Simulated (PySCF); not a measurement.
**butane (C4H10): runs on many settings**

Which settings matter for butane (C4H10) (`CCCC`), and how do bad ones show?

Computed with PySCF 2.14.0, with density-fitted response routines of our own, on a single molecule in the gas phase. Atoms count from 0, in the outputs and in this text.

1 further run of the same task is left out (for a known fault of the program).

**Experimental background.**

n-Butane, C₄H₁₀, free molecule: measured energies

Q: What is its enthalpy of formation?
A: For the gas at 298 K, reference works give −125.7 kJ/mol [2] and −126.1 kJ/mol [4]; at 0 K the compiled value is −99.04 kJ/mol [3]. The 0 K value still contains zero-point motion, which makes formation from the elements less exothermic than static energies alone would give.

Q: How much heat does combustion release?
A: Compiled reaction enthalpies for the gas burning to CO₂ and liquid water are −2877.6 kJ/mol [5] and −687.982 kcal/mol, the latter from combustion calorimetry [6]. They agree to about 1 kJ/mol. A calculation on free molecules yields water vapour, so it comes out less exothermic by roughly 44 kJ per mole of water, with five moles formed.

Q: How far apart are the trans and gauche conformers?
A: A compiled experimental value places gauche 0.97 ± 0.05 kcal/mol above trans [8]. This is an older result and looks high: later gas-phase measurements give about 0.67 kcal/mol.

Q: What hinders rotation about the central C–C bond?
A: An older compiled value, apparently for the lower barrier (trans to gauche), is 17.2 ± 1.7 kJ/mol [7]. It looks high: later work puts this barrier at roughly 14 to 15 kJ/mol.

Q: Does the molecule bind a positron?
A: Yes. Resonant annihilation in low-pressure gas gives a binding energy of 37 ± 3 meV [1].

Sources

[1] "Effect of chlorination on positron binding to hydrocarbons: experiment and theory" (2021, arXiv:2104.05338)
[2] a printed reference work, on hydrocarbon photochemistry in outer planet atmospheres
[3] a printed reference work, on standard thermodynamic properties of substances
[4] a printed reference work, on standard thermodynamic properties of inorganic and organic substances
[5] a printed reference work, on combustion and vaporisation enthalpies of simple compounds
[6] a printed reference work, on heats of combustion of organic compounds
[7] a printed reference work, on pi bonding and geometry of small molecules
[8] a printed reference work, on molecular mechanics, torsional barriers and conformational energies

This is context; the session makes no direct comparison.

### Step 1. Starting geometry

14 atoms, charge 0, multiplicity 1; geometry from: GFN2-xTB.

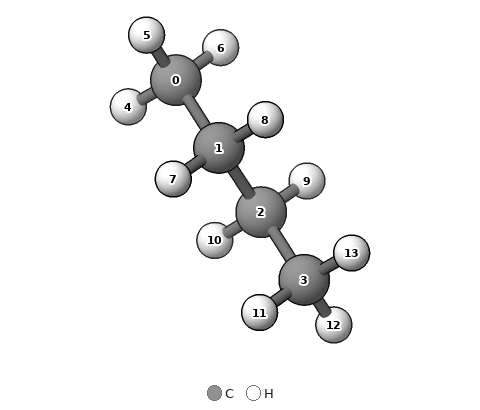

As it starts; carbon grey, hydrogen white, atoms numbered; sticks join atoms by distance.

### Step 2. Nuclear shieldings: PBE0/pcSseg-1

The job: settings as JSON, then the geometry in Å.

```
{"job": {"kind": "nmr", "xc": "PBE0", "basis": "pcSseg-1"}, "charge": 0, "multiplicity": 1}
C      1.872704    -0.514734     0.361074
C      0.439811    -0.063555     0.616794
C     -0.439890    -0.222313    -0.621174
C     -1.872635     0.228760    -0.364117
H      2.322184     0.073028    -0.436782
H      2.477031    -0.395597     1.257579
H      1.896533    -1.562333     0.068008
H      0.440099     0.984423     0.926089
H      0.015980    -0.650733     1.435049
H     -0.440774    -1.270935    -0.928233
H     -0.016234     0.362635    -1.441127
H     -1.897244     1.276866    -0.072934
H     -2.479496     0.107143    -1.258627
H     -2.318747    -0.358106     0.436236
```

Method: GIAO PBE0/pcSseg-1 NMR shielding, non-relativistic, gas phase.

The run is started by

```bash
OMP_NUM_THREADS=1 python probes_run.py task.json out
```

This one command runs all jobs of the session in turn.

Log:

```text
coarse grid: 10544 points
cycle   1  E = -158.1618961981  dE =  1.100e-01  |g| = 3.840e-01  |ddm| = 2.963e+00
cycle   2  E = -158.1536666845  dE =  8.230e-03  |g| = 4.330e-01  |ddm| = 6.933e-01
cycle   3  E = -158.2032850208  dE = -4.962e-02  |g| = 1.979e-02  |ddm| = 3.647e-01
cycle   4  E = -158.2033382163  dE = -5.320e-05  |g| = 1.241e-02  |ddm| = 2.519e-02
cycle   5  E = -158.2033738398  dE = -3.562e-05  |g| = 2.295e-03  |ddm| = 1.036e-02
cycle   6  E = -158.2033750524  dE = -1.213e-06  |g| = 1.060e-04  |ddm| = 1.552e-03
final grid: 98552 points
cycle   7  E = -158.2288863321  dE = -2.667e-05  |g| = 7.654e-03  |ddm| = 1.965e-02
cycle   8  E = -158.2288820379  dE =  4.294e-06  |g| = 8.702e-03  |ddm| = 1.300e-02
cycle   9  E = -158.2289016562  dE = -1.962e-05  |g| = 2.827e-04  |ddm| = 6.897e-03
cycle  10  E = -158.2289016708  dE = -1.469e-08  |g| = 1.380e-04  |ddm| = 3.340e-04
cycle  11  E = -158.2289016753  dE = -4.482e-09  |g| = 1.495e-05  |ddm| = 9.831e-05
cycle  12  E = -158.2289016754  dE = -4.866e-11  |g| = 1.167e-06  |ddm| = 1.453e-05
converged SCF energy = -158.2289016754

GIAO shielding tensors (ppm)
atom      isotropic    diamagn.    paramagn.     s11        s22        s33       span
  0 C      169.469     246.335     -76.866    157.992    163.056    187.359     29.368
  1 C      156.496     248.231     -91.735    143.707    154.092    171.690     27.984
  2 C      156.525     248.263     -91.737    143.773    154.104    171.699     27.927
  3 C      169.456     246.453     -76.996    157.939    163.068    187.361     29.422
  4 H       30.771      29.968       0.803     26.801     28.915     36.597      9.796
  5 H       30.459      28.726       1.734     25.901     27.798     37.680     11.779
  6 H       30.777      29.820       0.957     26.803     28.935     36.593      9.790
  7 H       30.460      32.281      -1.821     25.939     30.254     35.187      9.248
  8 H       30.461      32.124      -1.663     25.939     30.257     35.185      9.246
  9 H       30.462      32.056      -1.594     25.946     30.249     35.191      9.245
 10 H       30.461      32.210      -1.749     25.942     30.247     35.193      9.252
 11 H       30.776      30.096       0.680     26.804     28.929     36.596      9.792
 12 H       30.459      28.757       1.701     25.903     27.792     37.681     11.778
 13 H       30.773      29.940       0.833     26.800     28.930     36.591      9.791
```

It took 11 s on 1 thread of Intel Xeon Platinum 8259CL at 2.50GHz, shared host; peak memory 0.55 GiB.

Shifts follow as δ = σ(reference) − σ, with reference shieldings (ppm) from runs at the same level and on the same kind of geometry: 1H TMS 31.72, 13C TMS 186.9. The references are single molecules in the gas phase. Atoms listed in one row are averaged.

```
                    atoms                  environment  σ (ppm)  δ (ppm)  δ scaled to CDCl3
                   C1, C2                      sp3 CH2    156.5     30.4               27.8
                   C0, C3                methyl carbon    169.5     17.5               15.1
          H7, H8, H9, H10       hydrogen on an sp3 CH2    30.46     1.26               1.29
H4, H5, H6, H11, H12, H13  hydrogen on a methyl carbon    30.67     1.05               1.09
```

The scaled column applies a straight-line fit of computed shieldings to shifts measured in CDCl3 (root-mean-square error 0.16 ppm for H, 1.9 ppm for C).

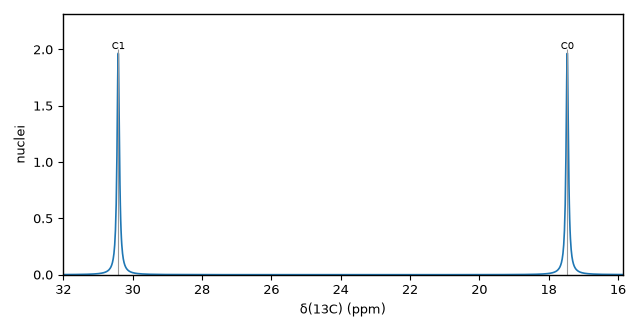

13C lines at the computed shifts, without couplings. Lines are broadened to a width of 0.08 ppm (Lorentzian).

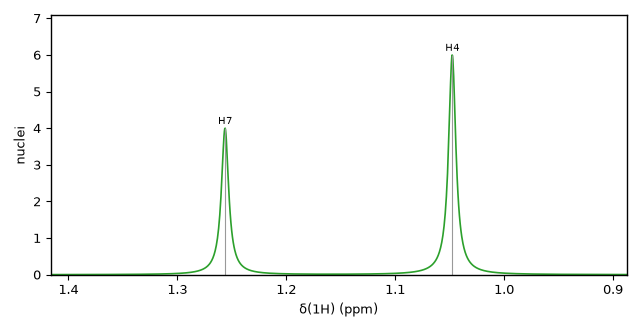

1H lines at the computed shifts, without couplings. Lines are broadened to a width of 0.01 ppm (Lorentzian).

The run also stored atomic charges by several schemes (e):

```
 atoms  Mulliken    IAO  Hirshfeld  ESP fit
C0, C3     -0.26  -0.42      -0.12    -0.43
C1, C2     -0.29  -0.25      -0.07     0.21
```

Hirshfeld charges:

C0 -0.12; C1 -0.07; C2 -0.07; C3 -0.12; H4 0.04; H5 0.04; H6 0.04; H7 0.03; H8 0.03; H9 0.03; H10 0.03; H11 0.04; H12 0.04; H13 0.04

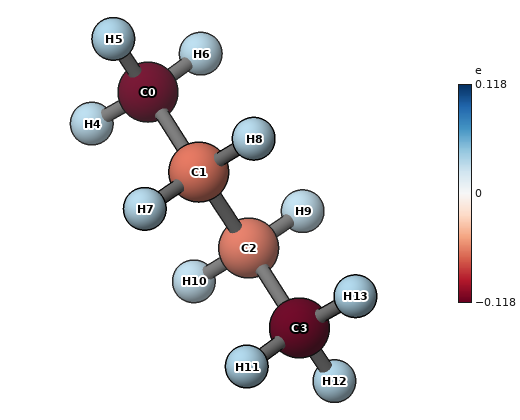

Hirshfeld charges, as colours on the atoms.

Mayer bond orders: C0–C1 1.06, C1–C2 1.03, C2–C3 1.06.

### Step 3. TDDFT and polarisability: PBE0/def2-SVPD

Settings changed since step 2:

```diff
@@ -1,2 +1,2 @@
-{"job": {"kind": "nmr", "xc": "PBE0", "basis": "pcSseg-1"}, "charge": 0, "multiplicity": 1}
+{"job": {"kind": "uv", "xc": "PBE0", "basis": "def2-SVPD", "nstates": 6, "ntriplets": 2}, "charge": 0, "multiplicity": 1}
 C      1.872704    -0.514734     0.361074
```

Level: TDDFT PBE0/def2-SVPD, vertical, gas phase, core orbitals frozen in the response.

Log:

```text
coarse grid: 10544 points
cycle   1  E = -158.0820330014  dE =  7.119e-02  |g| = 3.669e-01  |ddm| = 4.359e+00
cycle   2  E = -158.0744771253  dE =  7.556e-03  |g| = 4.142e-01  |ddm| = 9.454e-01
cycle   3  E = -158.1209800989  dE = -4.650e-02  |g| = 2.020e-02  |ddm| = 4.614e-01
cycle   4  E = -158.1210385683  dE = -5.847e-05  |g| = 1.329e-02  |ddm| = 5.190e-02
cycle   5  E = -158.1210813470  dE = -4.278e-05  |g| = 2.215e-03  |ddm| = 2.025e-02
cycle   6  E = -158.1210825256  dE = -1.179e-06  |g| = 1.210e-04  |ddm| = 3.805e-03
final grid: 98552 points
cycle   7  E = -158.1460398432  dE = -2.676e-05  |g| = 7.396e-03  |ddm| = 7.906e-02
cycle   8  E = -158.1460358560  dE =  3.987e-06  |g| = 8.360e-03  |ddm| = 1.759e-02
cycle   9  E = -158.1460544616  dE = -1.861e-05  |g| = 3.046e-04  |ddm| = 9.451e-03
cycle  10  E = -158.1460544814  dE = -1.982e-08  |g| = 1.283e-04  |ddm| = 6.843e-04
cycle  11  E = -158.1460544854  dE = -3.972e-09  |g| = 1.705e-05  |ddm| = 1.925e-04
cycle  12  E = -158.1460544854  dE = -7.122e-11  |g| = 1.606e-06  |ddm| = 4.220e-05
converged SCF energy = -158.1460544854

Static polarisability (au): isotropic 51.586, principal 46.451 49.019 59.289

Singlet excitations
state   eV       nm        f      main configurations
  1   8.6809    142.8   0.00000   H->L 0.98
  2   8.7074    142.4   0.00000   H-1->L 0.98
  3   9.0885    136.4   0.00000   H-2->L 0.97
  4   9.2048    134.7   0.04784   H->L+1 0.95
  5   9.2352    134.3   0.01248   H-1->L+1 0.68, H-3->L 0.27
  6   9.5132    130.3   0.04682   H-1->L+2 0.39, H-3->L 0.33, H-1->L+1 0.26

Triplet excitations (Tamm-Dancoff, eV): 8.4515 8.4900
```

Wall time 16 s (1 thread of Intel Xeon Platinum 8259CL at 2.50GHz, shared host); peak memory 0.67 GiB.

Frontier orbitals and where they lie:

```
orbital     eV                       atoms
 HOMO−3  -9.84    C3 19 %, C0 19 %, C1 9 %
 HOMO−2  -9.35   C1 20 %, C2 20 %, C0 16 %
 HOMO−1  -9.08    C2 21 %, C1 21 %, H9 9 %
   HOMO  -9.01   C2 22 %, C1 22 %, C0 14 %
   LUMO   0.88   C0 14 %, C3 14 %, C1 13 %
 LUMO+1   1.32   C3 18 %, C0 18 %, H12 9 %
 LUMO+2   1.69  H10 13 %, H7 13 %, H8 13 %
```

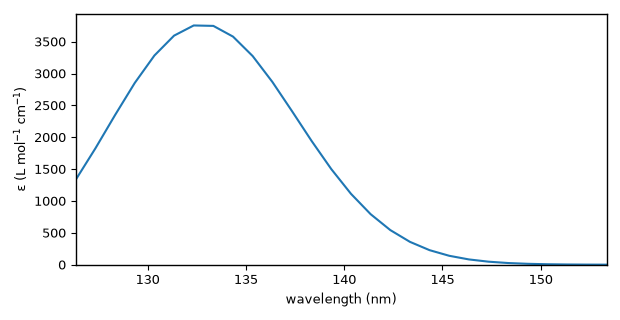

Absorption spectrum: each of the 6 states is a Gaussian band of 0.4 eV half-width at 1/e. Beyond the last state computed it falls off for lack of states.

Ground-state properties from the same run:

```
           property  computed
  dipole moment (D)      0.00
polarisability (Å³)      7.64
 HOMO–LUMO gap (eV)      9.90
      −ε(HOMO) (eV)      9.01
```

### Step 4. Nuclear shieldings: OLYP/pcSseg-1

Settings changed since step 3:

```diff
@@ -1,2 +1,2 @@
-{"job": {"kind": "uv", "xc": "PBE0", "basis": "def2-SVPD", "nstates": 6, "ntriplets": 2}, "charge": 0, "multiplicity": 1}
+{"job": {"kind": "nmr", "xc": "OLYP", "basis": "pcSseg-1", "pop": false}, "charge": 0, "multiplicity": 1}
 C      1.872704    -0.514734     0.361074
```

Level: GIAO OLYP/pcSseg-1 NMR shielding, non-relativistic, gas phase.

Log:

```text
coarse grid: 10544 points
cycle   1  E = -158.2387490753  dE =  7.674e-04  |g| = 5.528e-01  |ddm| = 3.030e+00
cycle   2  E = -158.1145777733  dE =  1.242e-01  |g| = 8.684e-01  |ddm| = 1.495e+00
cycle   3  E = -158.3287683241  dE = -2.142e-01  |g| = 4.495e-02  |ddm| = 9.543e-01
cycle   4  E = -158.3291434719  dE = -3.751e-04  |g| = 2.223e-02  |ddm| = 5.797e-02
cycle   5  E = -158.3292585256  dE = -1.151e-04  |g| = 4.719e-03  |ddm| = 1.994e-02
cycle   6  E = -158.3292637726  dE = -5.247e-06  |g| = 3.650e-04  |ddm| = 4.063e-03
final grid: 98552 points
cycle   7  E = -158.3473191080  dE = -5.482e-05  |g| = 1.091e-02  |ddm| = 3.145e-02
cycle   8  E = -158.3472757898  dE =  4.332e-05  |g| = 1.676e-02  |ddm| = 2.589e-02
cycle   9  E = -158.3473519727  dE = -7.618e-05  |g| = 5.503e-04  |ddm| = 1.550e-02
cycle  10  E = -158.3473520325  dE = -5.986e-08  |g| = 2.503e-04  |ddm| = 6.783e-04
cycle  11  E = -158.3473520478  dE = -1.526e-08  |g| = 2.981e-05  |ddm| = 2.027e-04
cycle  12  E = -158.3473520480  dE = -2.086e-10  |g| = 2.474e-06  |ddm| = 3.085e-05
converged SCF energy = -158.3473520480

GIAO shielding tensors (ppm)
atom      isotropic    diamagn.    paramagn.     s11        s22        s33       span
  0 C      164.900     245.215     -80.314    153.264    157.482    183.954     30.690
  1 C      150.197     247.018     -96.821    137.357    147.650    165.584     28.227
  2 C      150.226     247.035     -96.809    137.424    147.662    165.593     28.169
  3 C      164.890     245.326     -80.436    153.217    157.497    183.957     30.740
  4 H       30.775      30.083       0.691     27.154     29.006     36.164      9.010
  5 H       30.433      28.709       1.724     26.198     27.967     37.132     10.934
  6 H       30.780      29.888       0.892     27.156     29.024     36.161      9.005
  7 H       30.374      32.261      -1.887     26.166     30.323     34.633      8.467
  8 H       30.374      32.044      -1.670     26.166     30.325     34.632      8.466
  9 H       30.376      31.959      -1.583     26.173     30.317     34.637      8.465
 10 H       30.375      32.174      -1.799     26.169     30.316     34.640      8.470
 11 H       30.780      30.221       0.559     27.157     29.019     36.163      9.006
 12 H       30.432      28.730       1.702     26.201     27.962     37.133     10.932
 13 H       30.777      30.018       0.759     27.152     29.019     36.159      9.006
```

Run time: 15 s. Hardware: 1 thread of Intel Xeon Platinum 8259CL at 2.50GHz, shared host; peak memory 0.49 GiB.

This run: δ C1 33.1, C0 18.4, H7 1.37, H4 1.08 ppm (means over like atoms).

### Step 5. TDDFT and polarisability: WP04/6-31++G**

Settings changed since step 4:

```diff
@@ -1,2 +1,2 @@
-{"job": {"kind": "nmr", "xc": "OLYP", "basis": "pcSseg-1", "pop": false}, "charge": 0, "multiplicity": 1}
+{"job": {"kind": "uv", "xc": "WP04", "basis": "6-31++G**", "nstates": 3, "ntriplets": 0, "tda": false, "scf": {"max_cycle": 52}}, "charge": 2, "multiplicity": 5}
 C      1.872704    -0.514734     0.361074
```

Level: WP04/6-31++G**.

Log:

```text
NotImplementedError: this response code serves closed shells only; the SCF ended at -161.22863223 Eh with <S^2> = 6.0038
```

It took 22 s on 1 thread of Intel Xeon Platinum 8259CL at 2.50GHz, shared host; peak memory 0.57 GiB.

Why it failed: The input makes an open shell, and this response code serves closed shells alone. Cure: restore the closed-shell charge and spin, or use an unrestricted response code.

### Step 6. Comparing the runs: NMR shifts

Shifts (ppm), means over like atoms, with basis size and wall time:

```
          run    C1    C0    H7    H4  functions  time
PBE0/pcSseg-1  30.4  17.5  1.26  1.05        118  11 s
OLYP/pcSseg-1  33.1  18.4  1.37  1.08        118  15 s
```

### Step 7. Summary of results

| quantity | value |
| --- | --- |
| 13C shifts against TMS (PBE0/pcSseg-1, means over atoms taken as alike) | 30.4, 17.5 ppm |
| 1H shifts against TMS (PBE0/pcSseg-1, means over atoms taken as alike) | 1.26, 1.05 ppm |
| lowest singlet (PBE0/def2-SVPD) | 8.68 eV (143 nm), f = 0.000 |
| brightest single state of those computed | state 4, 9.20 eV, f = 0.048 |
| lowest triplet | 8.45 eV |
| range of the shift of C1 | 30.4 to 33.1 ppm |
| property runs in this session | 4, of which 1 failed and 0 gave unsound results |

Single values in the summary come from the first run of each kind that ended normally (PBE0/pcSseg-1; PBE0/def2-SVPD), which need not be the best level. The first singlet state (HOMO→LUMO 0.98) lies at 8.68 eV and is dark; of the 6 states computed, the strongest absorption comes from state 4 at 9.20 eV (the last state computed is bright too, and its partners may lie past the list). The lowest triplet lies 0.23 eV below the lowest singlet (triplets in Tamm-Dancoff, singlets in full TDDFT). States above −ε(HOMO) lie where TDDFT describes them poorly and they hang on the basis; the brightest is among them. In ppm, C1 (with its like atoms) moves most: its shift spreads over 2.7 ppm, from 30.4 (PBE0/pcSseg-1) to 33.1 (OLYP/pcSseg-1).
